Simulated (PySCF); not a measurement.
# NaI (Sodium Iodide): M06-2X/def2-TZVP (core potential)

Aim: the vertical singlet–triplet gap of NaI (Sodium Iodide) at M06-2X/def2-TZVP (core potential), from 2 runs. The job is set up through a Python script.

Program for the calculation: PySCF 2.14.0.

5 further runs of the same task are left out: 5 set aside as unsound or not needed.

**Experimental background.**

The values below are for the diatomic molecule in the gas phase and come from reference works; they suit a general comparison better than a fine test.

The equilibrium bond length $R_e$ is $2.711\ \text{Å}$ [7]. The electric dipole moment is $9.236\ \mathrm{D}$ [5], also given as $9.24\ \mathrm{D}$ [4]. The nuclear quadrupole coupling of $^{127}\mathrm{I}$ has a magnitude of $259.87\ \mathrm{MHz}$ [8]; this is an old value, and later measurements differ from it slightly.

The dissociation energy $D_0$, counted from the vibrational ground state, is $3.00\ \mathrm{eV}$ [7]. Another compilation gives the bond energy as $297\ \mathrm{kJ\,mol^{-1}}$ [6], or about $3.1\ \mathrm{eV}$. Spin-orbit coupling in the free iodine atom lowers the dissociation limit by about $0.3\ \mathrm{eV}$, so a calculation without it gives too strong a bond. Zero-point motion matters far less, placing $D_0$ only about $0.02\ \mathrm{eV}$ below the well depth.

The first ionisation energy is listed as $7.64\ \mathrm{eV}$ [3]. An appearance potential of $8.7 \pm 0.3\ \mathrm{eV}$ for the parent ion $\mathrm{NaI^+}$, measured on the vapour [2], is an old result from linear extrapolation and lies about $1\ \mathrm{eV}$ above the photoionisation threshold; the lower value is therefore preferred. The electron affinity of the molecule is $0.865 \pm 0.01\ \mathrm{eV}$ [1].

Sources

[1] a printed reference work, on electron affinities of molecules and radicals
[2] a printed reference work, on appearance potentials of alkali halide vapours
[3] a printed reference work, on ionisation energies of gas-phase atoms and small molecules
[4] a printed reference work, on molecular shape, bond polarity and dipole moments
[5] a printed reference work, on electric dipole moments of small molecules
[6] a printed reference work, on melting points, boiling points and bond dissociation energies
[7] a printed reference work, on ionic bonding in alkali halide molecules
[8] a printed reference work, on nuclear quadrupole coupling in diatomic halides

The runs below aren't set against these values.

## Step 1: Starting point

NaI has 2 atoms, charge 0, and is taken as a singlet. As SMILES, `[Na][I]`. The shape comes from GFN2-xTB, which is rough for such elements, and wasn't checked as a minimum.

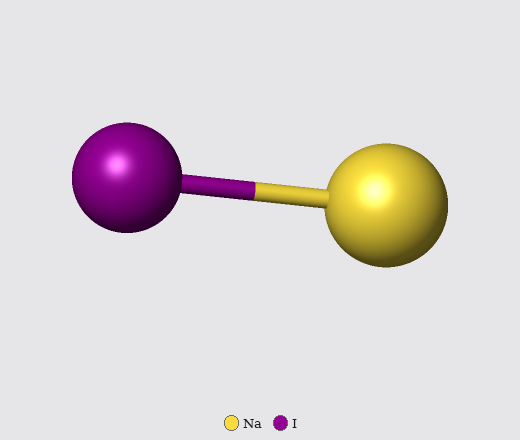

Viewed from a chosen angle; sodium yellow, iodine purple.

## Step 2: The energy at M06-2X/def2-TZVP (core potential)

calc.py

```python
from pyscf import gto, dft

molecule = gto.M(
    atom=[
    ('Na', (0.000000, 0.000000, 0.000000)),
    ('I', (0.000000, 0.000000, 2.803120)),
],
    ecp={'I': 'def2-svp'},
    verbose=4,
    max_memory=1860,
    basis='def2-tzvp',
    charge=0,
)

calc0 = dft.RKS(molecule, xc='m06-2x')
calc0.conv_tol = 1e-10
calc0.grids.level = 5
calc0.kernel()
if not calc0.converged:
    calc0 = calc0.newton().run(calc0.mo_coeff, calc0.mo_occ)

e_tot = calc0.e_tot
print('Final energy', e_tot)
```

On the command line:

```console
$ OMP_NUM_THREADS=1 python calc.py
```

The log of the run:

```text
PySCF version 2.14.0

[INPUT] num. atoms = 2
[INPUT] num. electrons = 36
[INPUT] charge = 0
[INPUT] spin (= nelec alpha-beta = 2S) = 0
[INPUT] symmetry False subgroup None
[INPUT] Mole.unit = angstrom
[INPUT] Symbol           X                Y                Z      unit          X                Y                Z       unit  Magmom
[INPUT]  1 Na     0.000000000000   0.000000000000   0.000000000000 AA    0.000000000000   0.000000000000   0.000000000000 Bohr   0.0
[INPUT]  2 I      0.000000000000   0.000000000000   2.803120000000 AA    0.000000000000   0.000000000000   5.297129094291 Bohr   0.0

nuclear repulsion = 51.9149137400468
number of shells = 28
number of NR pGTOs = 148
number of NR cGTOs = 82
basis = def2-tzvp
ecp = {'I': 'def2-svp'}

******** <class 'pyscf.dft.rks.RKS'> ********
method = RKS
initial guess = minao
damping factor = 0
level_shift factor = 0
DIIS = <class 'pyscf.scf.diis.CDIIS'>
diis_start_cycle = 1
diis_space = 8
diis_damp = 0
SCF conv_tol = 1e-10
SCF conv_tol_grad = None
SCF max_cycles = 50
direct_scf = True
direct_scf_tol = 1e-13
XC library pyscf.dft.libxc version 7.0.0
    S. Lehtola, C. Steigemann, M. J.T. Oliveira, and M. A.L. Marques.,  SoftwareX 7, 1–5 (2018)
XC functionals = m06-2x
    Y. Zhao and D. G. Truhlar.,  Theor. Chem. Acc. 120, 215 (2008)
    Y. Zhao and D. G. Truhlar.,  Theor. Chem. Acc. 120, 215 (2008)
radial grids:
    Treutler-Ahlrichs [JCP 102, 346 (1995); DOI:10.1063/1.469408] (M4) radial grids

becke partition: Becke, JCP 88, 2547 (1988); DOI:10.1063/1.454033
pruning grids: <function nwchem_prune>
grids dens level: 5
symmetrized grids: False
atomic radii adjust function: <function treutler_atomic_radii_adjust>
small_rho_cutoff = 0
Set gradient conv threshold to 1e-05
Initial guess from minao.
tot grids = 87424
init E= -417.497737821287
  HOMO = -1.11332369116289  LUMO = -0.3940923156862  gap/eV = 19.57128
cycle= 1 E= -458.471038188465  delta_E=  -41  |g|= 3.08  |ddm|= 19.1
  HOMO = -0.0180405206081609  LUMO = 0.00212156875925914  gap/eV = 0.54864
cycle= 2 E= -455.264287058943  delta_E= 3.21  |g|= 3.43  |ddm|= 7.68
  HOMO = -0.554886734777037  LUMO = -0.10366632100304  gap/eV = 12.27833
cycle= 3 E= -459.791940131263  delta_E= -4.53  |g|= 0.679  |ddm|= 4.66
  HOMO = -0.22803950149914  LUMO = -0.0765278228480426  gap/eV = 4.12284
cycle= 4 E= -459.956377882588  delta_E= -0.164  |g|= 0.36  |ddm|= 1.56
  HOMO = -0.217451059548005  LUMO = -0.0677757804612042  gap/eV = 4.07287
cycle= 5 E= -459.972131233101  delta_E= -0.0158  |g|= 0.115  |ddm|= 0.302
  HOMO = -0.249071433532143  LUMO = -0.0628563784058045  gap/eV = 5.06717
cycle= 6 E= -459.974524021564  delta_E= -0.00239  |g|= 0.0116  |ddm|= 0.136
  HOMO = -0.254316880031451  LUMO = -0.0630469466135892  gap/eV = 5.20472
cycle= 7 E= -459.974590245521  delta_E= -6.62e-05  |g|= 0.00267  |ddm|= 0.0285
  HOMO = -0.254056325889881  LUMO = -0.0631453641412349  gap/eV = 5.19495
cycle= 8 E= -459.97459199052  delta_E= -1.74e-06  |g|= 0.000916  |ddm|= 0.00397
  HOMO = -0.25380606458235  LUMO = -0.0632553631642594  gap/eV = 5.18515
cycle= 9 E= -459.97459220173  delta_E= -2.11e-07  |g|= 0.000291  |ddm|= 0.00166
  HOMO = -0.253784880175352  LUMO = -0.0632631017380163  gap/eV = 5.18436
cycle= 10 E= -459.974592220362  delta_E= -1.86e-08  |g|= 3.26e-05  |ddm|= 0.000383
  HOMO = -0.253794534540501  LUMO = -0.0632511553413551  gap/eV = 5.18495
cycle= 11 E= -459.974592221233  delta_E= -8.71e-10  |g|= 4.93e-06  |ddm|= 9.92e-05
  HOMO = -0.253795232754934  LUMO = -0.0632492569245358  gap/eV = 5.18502
cycle= 12 E= -459.974592221267  delta_E= -3.47e-11  |g|= 1.26e-06  |ddm|= 2.54e-05
  HOMO = -0.253795687280082  LUMO = -0.0632487541993996  gap/eV = 5.18505
Extra cycle  E= -459.974592221267  delta_E= -1.14e-13  |g|= 7.63e-07  |ddm|= 4.03e-06
converged SCF energy = -459.974592221267
Final energy -459.9745922212673
```

It took 12 s on 1 thread of Arm Neoverse V2, shared host; peak memory 0.41 GiB.

## Step 3: The triplet, same level

calc.py

```python
from pyscf import gto, dft

mol = gto.Mole()
mol.atom = '''
Na     0.000000     0.000000     0.000000
I      0.000000     0.000000     5.297129
'''
mol.ecp = {'I': 'def2-svp'}
mol.max_memory = 1860
mol.basis = 'def2-tzvp'
mol.verbose = 4
mol.spin = 2
mol.unit = 'bohr'
mol.build()

mf = dft.UKS(mol)
mf.xc = 'm06-2x'
mf.conv_tol = 1e-10
mf.grids.level = 5
mf.kernel()
if not mf.converged:
    mf = mf.newton().run(mf.mo_coeff, mf.mo_occ)

energy = mf.e_tot
print('Final energy', energy)
```

On the command line:

```console
$ OMP_NUM_THREADS=1 python calc.py
```

The log of the run:

```text
PySCF version 2.14.0

[INPUT] num. atoms = 2
[INPUT] num. electrons = 36
[INPUT] charge = 0
[INPUT] spin (= nelec alpha-beta = 2S) = 2
[INPUT] symmetry False subgroup None
[INPUT] Mole.unit = bohr
[INPUT] Symbol           X                Y                Z      unit          X                Y                Z       unit  Magmom
[INPUT]  1 Na     0.000000000000   0.000000000000   0.000000000000 AA    0.000000000000   0.000000000000   0.000000000000 Bohr   0.0
[INPUT]  2 I      0.000000000000   0.000000000000   2.803119950103 AA    0.000000000000   0.000000000000   5.297129000000 Bohr   0.0

nuclear repulsion = 51.9149146641511
number of shells = 28
number of NR pGTOs = 148
number of NR cGTOs = 82
basis = def2-tzvp
ecp = {'I': 'def2-svp'}

[... 34 lines left out ...]
[... the frontier-level lines of each cycle are left out ...]
[... 1 line left out ...]
[... 9 lines left out ...]
[... 5 lines left out ...]
[... 5 lines left out ...]
[... 5 lines left out ...]
[... 5 lines left out ...]
[... 5 lines left out ...]
[... 5 lines left out ...]

cycle= 9 E= -459.847091247266  delta_E= -2.27e-07  |g|= 0.000122  |ddm|= 0.00259


cycle= 10 E= -459.847091286561  delta_E= -3.93e-08  |g|= 2.81e-05  |ddm|= 0.00124


cycle= 11 E= -459.847091288564  delta_E= -2e-09  |g|= 7.98e-06  |ddm|= 0.000206


cycle= 12 E= -459.847091288798  delta_E= -2.34e-10  |g|= 1.84e-06  |ddm|= 0.000116


cycle= 13 E= -459.847091288817  delta_E= -1.93e-11  |g|= 8.01e-07  |ddm|= 3.66e-05


Extra cycle  E= -459.84709128882  delta_E= -3.18e-12  |g|= 7.6e-07  |ddm|= 4.4e-06
converged SCF energy = -459.84709128882  <S^2> = 2.0060165  2S+1 = 3.0040083
Final energy -459.84709128882025
```

Run time: 25 s. Hardware: 1 thread of Arm Neoverse V2, shared host; peak memory 0.43 GiB.

## Step 4: Results

Level: M06-2X/def2-TZVP (core potential).

| quantity | value |
| --- | --- |
| singlet: total energy | -459.97459 Eh |
| singlet: dipole moment | 9.50 D |
| singlet: HOMO energy | -6.91 eV |
| singlet: LUMO energy | -1.72 eV |
| singlet: HOMO–LUMO gap | 5.19 eV |
| triplet: total energy | -459.84709 Eh |
| triplet: dipole moment | 2.80 D |
| triplet: HOMO energy (highest over α and β) | -3.56 eV |
| triplet: ⟨S²⟩ | 2.006 |
| vertical energy of the triplet above the singlet | 3.469 eV |

In words: At this shape the triplet lies 3.47 eV (80 kcal/mol) above the singlet.
